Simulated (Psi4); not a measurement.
# SO3 (sulfur trioxide): levels of theory compared

Wanted: a comparison of 3 runs (mPWPW/6-311+G*, MP2/6-311G**) of SO3 (sulfur trioxide). 

The calculation is run with Psi4 1.11.

2 further runs of the same task are left out: 2 that didn't finish.

**Experimental background.**

Sulfur trioxide, SO₃, free molecule

The free SO₃ molecule is planar with D₃h symmetry, its three equivalent S–O bonds having strong multiple-bond character and a length of 1.4198 Å from infrared spectroscopy, a compiled value [8]. Removing one oxygen atom to leave SO₂ takes 342.7 kJ/mol in a reference compilation [7]. A static well depth exceeds the zero-kelvin dissociation energy by roughly 14 kJ/mol, the zero-point energy lost when the bond breaks.

For formation of the gas from the elements, reference works give enthalpies of −94.6 kcal/mol at 298.16 K [1], −94.39 kcal/mol at 298.15 K [2] and −395.4 kJ/mol [3]; these agree to within about 1 kJ/mol. The compiled standard molar entropy of the gas is 256.65 J/(mol K) at 298.15 K [4].

The electrons are firmly held, with a compiled first ionisation energy of 12.82 eV [6]. The oxygen atoms are only weakly basic: the compiled proton affinity is 588.3 kJ/mol [5], well below that of water.

The asymmetric stretch ν₃ is represented by an infrared band at 1396 cm⁻¹, assigned to SO₃ in an SO₂-containing mixed ice irradiated with soft X-rays at 50 K [9]. The same table also lists the band for unirradiated ice at 90 K [9], which makes its assignment to an irradiation product uncertain. It belongs in any case to a molecule in ice, and is a poor reference for the free molecule.

Sources

[1] a printed reference work, on thermodynamic properties and molecular dipole moments tables
[2] a printed reference work, on heats and free energies of formation of compounds
[3] a printed reference work, on standard thermodynamic properties of inorganic and organic substances
[4] a printed reference work, on thermochemical data of inorganic oxides and sulfates
[5] a printed reference work, on gas-phase proton affinities of small molecules
[6] a printed reference work, on ionisation energies of gas-phase atoms and small molecules
[7] a printed reference work, on melting points, boiling points and bond dissociation energies
[8] a printed reference work, on gas-phase molecular structures of inorganic molecules
[9] "The effect of broadband soft X-rays in SO2-containing ices: Implication on the photochemistry of ices towards young stellar objects" (2015, arXiv:1509.00237)

This is context; the session makes no direct comparison.

### Step 1. Starting point

SO3: 4 atoms, total charge 0, spin state singlet. SMILES: `O=S(=O)=O`. Geometry: relaxed at GFN2-xTB.

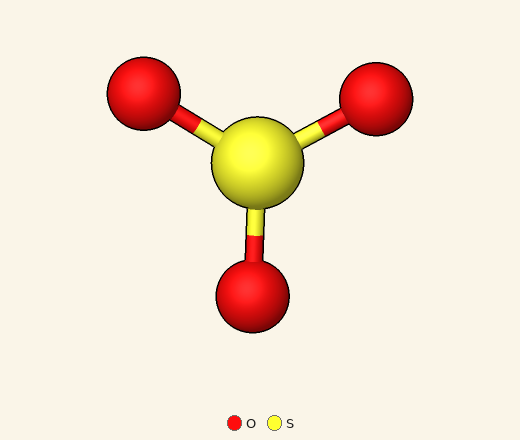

The structure, seen from a chosen angle (oxygen red, sulfur yellow).

### Step 2. The charge distribution at mPWPW/6-311+G(d) (ZORA, density fitting) (run 1)

Contents of job.in:

```
memory 1600 MB

molecule {
  0 1
  O     -1.120230    -0.683760     0.536200
  S      0.000050    -0.000150    -0.000380
  O      1.307630    -0.327510     0.440320
  O     -0.187450     1.011420    -0.976150
}

set scf_type df
set relativistic zora

e_tot, wfn = energy('mpwpw/6-311+G*', return_wfn=True)
oeprop(wfn, 'MULTIPOLE(3)', 'QUADRUPOLE', 'MBIS_CHARGES', 'MULLIKEN_CHARGES', title='MPWPW')
print_variables()
```

Run with:

```
$ psi4 -n 1 job.in job.out
```

job.out:

```text
[...]
  Running in c1 symmetry.
[...]
  Nuclear repulsion =  184.674443422524746
[...]
  Multiplicity = 1
[...]
  Nalpha       = 20
  Nbeta        = 20
[...]
    Number of basis functions: 96
[...]
   @DF-RKS iter   1:  -625.33269938993931    7.63690e-01   1.20619e-02 DIIS/ADIIS
[...]
   @DF-RKS iter   8:  -625.75988112540972   -3.23351e-07   5.28958e-07 DIIS
[...]
  @DF-RKS Final Energy:  -625.75988112540972
   => Energetics <=
    Nuclear Repulsion Energy =            184.6744434225247460
    One-Electron Energy =               -1227.2327522573766601
    Two-Electron Energy =                 468.5429959086524718
    DFT Exchange-Correlation Energy =     -51.7445681992103630
    Empirical Dispersion Energy =           0.0000000000000000
    VV10 Nonlocal Energy =                  0.0000000000000000
    Total Energy =                       -625.7598811254097200
[...]
 Multipole Moments:
 ------------------------------------------------------------------------------------
     Multipole            Electronic (a.u.)      Nuclear  (a.u.)        Total (a.u.)
 ------------------------------------------------------------------------------------
 L = 1.  Multiply by 2.5417464519 to convert [e a0] to [Debye]
 Dipole X            :         -0.0001706            0.0000007           -0.0001700
 Dipole Y            :         -0.0001402           -0.0000020           -0.0001423
 Dipole Z            :         -0.0009078           -0.0000051           -0.0009129
 Magnitude           :                                                    0.0009394
 L = 2.  Multiply by 1.3450342976 to convert [e a0^2] to [Debye ang]
 Quadrupole XX       :       -109.3023527           85.7040982          -23.5982545
 Quadrupole XY       :         -4.4709922            4.2314510           -0.2395411
[...]
```

It took 16 s on 1 thread of Intel Xeon 6975P-C (Granite Rapids), shared host; peak memory 0.58 GiB.

Atomic charges (e):

| atom | MBIS | Mulliken |
| --- | --- | --- |
| O1 | -0.534 | -0.126 |
| S2 | +1.603 | +0.378 |
| O3 | -0.534 | -0.126 |
| O4 | -0.534 | -0.126 |

### Step 3. The charge distribution at mPWPW/6-311+G(d) (density fitting) (run 2)

Contents of o3s.inp:

```
memory 1600 mb

molecule m {
  0 1
  O     -1.120230    -0.683760     0.536200
  S      0.000050    -0.000150    -0.000380
  O      1.307630    -0.327510     0.440320
  O     -0.187450     1.011420    -0.976150
  units angstrom
}

set {
  scf_type df
}

e, wfn = energy("mpwpw/6-311+G*", return_wfn=True)
oeprop(wfn, "MULTIPOLE(3)", "QUADRUPOLE", "MBIS_CHARGES", "MULLIKEN_CHARGES")
```

Run with:

```
$ psi4 o3s.inp o3s.out -n 1
```

o3s.out:

```text
[...]
  Running in c1 symmetry.
[...]
  Nuclear repulsion =  184.674443422524746
[...]
  Multiplicity = 1
[...]
  Nalpha       = 20
  Nbeta        = 20
[...]
    Number of basis functions: 96
[...]
   @DF-RKS iter   1:  -623.43291516394243    8.00734e-01   1.19091e-02 ADIIS/DIIS
[...]
   @DF-RKS iter   8:  -623.86286082098695   -3.39509e-07   4.82626e-07 DIIS
[...]
  @DF-RKS Final Energy:  -623.86286082098695
   => Energetics <=
    Nuclear Repulsion Energy =            184.6744434225247460
    One-Electron Energy =               -1224.8910716381760722
    Two-Electron Energy =                 467.9598749765765433
    DFT Exchange-Correlation Energy =     -51.6061075819121484
    Empirical Dispersion Energy =           0.0000000000000000
    VV10 Nonlocal Energy =                  0.0000000000000000
    Total Energy =                       -623.8628608209869526
[...]
 Multipole Moments:
 ------------------------------------------------------------------------------------
     Multipole            Electronic (a.u.)      Nuclear  (a.u.)        Total (a.u.)
 ------------------------------------------------------------------------------------
 L = 1.  Multiply by 2.5417464519 to convert [e a0] to [Debye]
 Dipole X            :         -0.0001692            0.0000007           -0.0001685
 Dipole Y            :         -0.0001426           -0.0000020           -0.0001446
 Dipole Z            :         -0.0009109           -0.0000051           -0.0009160
 Magnitude           :                                                    0.0009425
 L = 2.  Multiply by 1.3450342976 to convert [e a0^2] to [Debye ang]
 Quadrupole XX       :       -109.3394104           85.7040982          -23.6353121
 Quadrupole XY       :         -4.4722612            4.2314510           -0.2408102
[...]
```

Wall time 6.3 s (1 thread of Intel Xeon 6975P-C (Granite Rapids), shared host); peak memory 0.43 GiB.

Atomic charges (e):

| atom | MBIS | Mulliken |
| --- | --- | --- |
| O1 | -0.537 | -0.125 |
| S2 | +1.610 | +0.375 |
| O3 | -0.537 | -0.125 |
| O4 | -0.536 | -0.125 |

### Step 4. A single-point energy at MP2/6-311G(d,p) (run 3)

Contents of run.py:

```python
import numpy as np
from ase.calculators.psi4 import Psi4
from ase import Atoms

mol = Atoms(['O', 'S', 'O', 'O'], positions=[
    [-1.120230, -0.683760, 0.536200],
    [0.000050, -0.000150, -0.000380],
    [1.307630, -0.327510, 0.440320],
    [-0.187450, 1.011420, -0.976150],
])
calc = Psi4(atoms=mol, method='mp2', basis='6-311G**', memory='1600MB', num_threads=1, charge=0, multiplicity=1, label='o3s')
calc.psi4.set_options({'puream': True, 'e_convergence': 1e-09, 'd_convergence': 1e-08, 'scf_type': 'pk', 'num_frozen_docc': 8, 'mp2_type': 'conv'})
mol.calc = calc

print(f'energy: {mol.get_potential_energy():.6f} eV')
```

Run with:

```
$ python run.py
```

o3s.dat:

```text
[...]
  Running in c1 symmetry.
[...]
  Nuclear repulsion =  184.674443422524746
[...]
  Multiplicity = 1
[...]
  Nalpha       = 20
  Nbeta        = 20
[...]
    Number of basis functions: 80
[...]
   @RHF iter   1:  -621.85139330854736    2.45619e-01   9.19698e-03 ADIIS/DIIS
[...]
   @RHF iter  11:  -622.05191740695295   -2.95586e-12   4.74877e-09 DIIS
[...]
  @RHF Final Energy:  -622.05191740695295
   => Energetics <=
    Nuclear Repulsion Energy =            184.6744434225247460
    One-Electron Energy =               -1223.5965215513151634
    Two-Electron Energy =                 416.8701607218375216
    Total Energy =                       -622.0519174069529527
[...]
 Multipole Moments:
 ------------------------------------------------------------------------------------
     Multipole            Electronic (a.u.)      Nuclear  (a.u.)        Total (a.u.)
 ------------------------------------------------------------------------------------
 L = 1.  Multiply by 2.5417464519 to convert [e a0] to [Debye]
 Dipole X            :         -0.0000239            0.0000007           -0.0000232
 Dipole Y            :         -0.0002899           -0.0000020           -0.0002920
 Dipole Z            :         -0.0014362           -0.0000051           -0.0014412
 Magnitude           :                                                    0.0014707
[...]
	SCS-MP2 Total Energy (a.u.)        :  -622.76337520446100
	SOS-MP2 Total Energy (a.u.)        :  -622.69374256593619
	SCSN-MP2 Total Energy (a.u.)       :  -622.41957773836430
[...]
	SOS-PI-MP2 Total Energy (a.u.)     :  -622.80071342576673
[...]
	MP2 Total Energy (a.u.)            :  -622.79566962168019
[...]
```

On the terminal:

```text
energy: -16947.133380 eV
```

Wall time 3.9 s (1 thread of Intel Xeon 6975P-C (Granite Rapids), shared host); peak memory 0.37 GiB.

### Step 5. All runs side by side

| run | level | task | integrals | energy (Eh) | dipole moment (D) | HOMO energy (eV) | LUMO energy (eV) | wall time |
| --- | --- | --- | --- | --- | --- | --- | --- | --- |
| 1 | mPWPW/6-311+G* (ZORA, density fitting) | properties | df | -625.759881 | 0.00 | -8.35 | -3.66 | 16 s |
| 2 | mPWPW/6-311+G* (density fitting) | properties | df | -623.862861 | 0.00 | -8.36 | -3.66 | 6.3 s |
| 3 | MP2/6-311G** | energy | pk | -622.795670 | – | -14.58 | 1.41 | 3.9 s |

### Step 6. Summary of results

| quantity | value |
| --- | --- |
| run 3: total energy | -622.79567 Eh |
| run 3: HOMO energy (Hartree–Fock orbitals) | -14.58 eV |
| run 3: LUMO energy (Hartree–Fock orbitals) | 1.41 eV |
| run 3: HOMO–LUMO gap (Hartree–Fock orbitals) | 15.99 eV |
| run 3: correlation energy (8 core orbitals frozen) | -743.8 mEh |

**Reading.** Some runs of one species differ in core potentials or relativity; totals across that change don't compare. All runs together took 26 s, the longest 16 s.
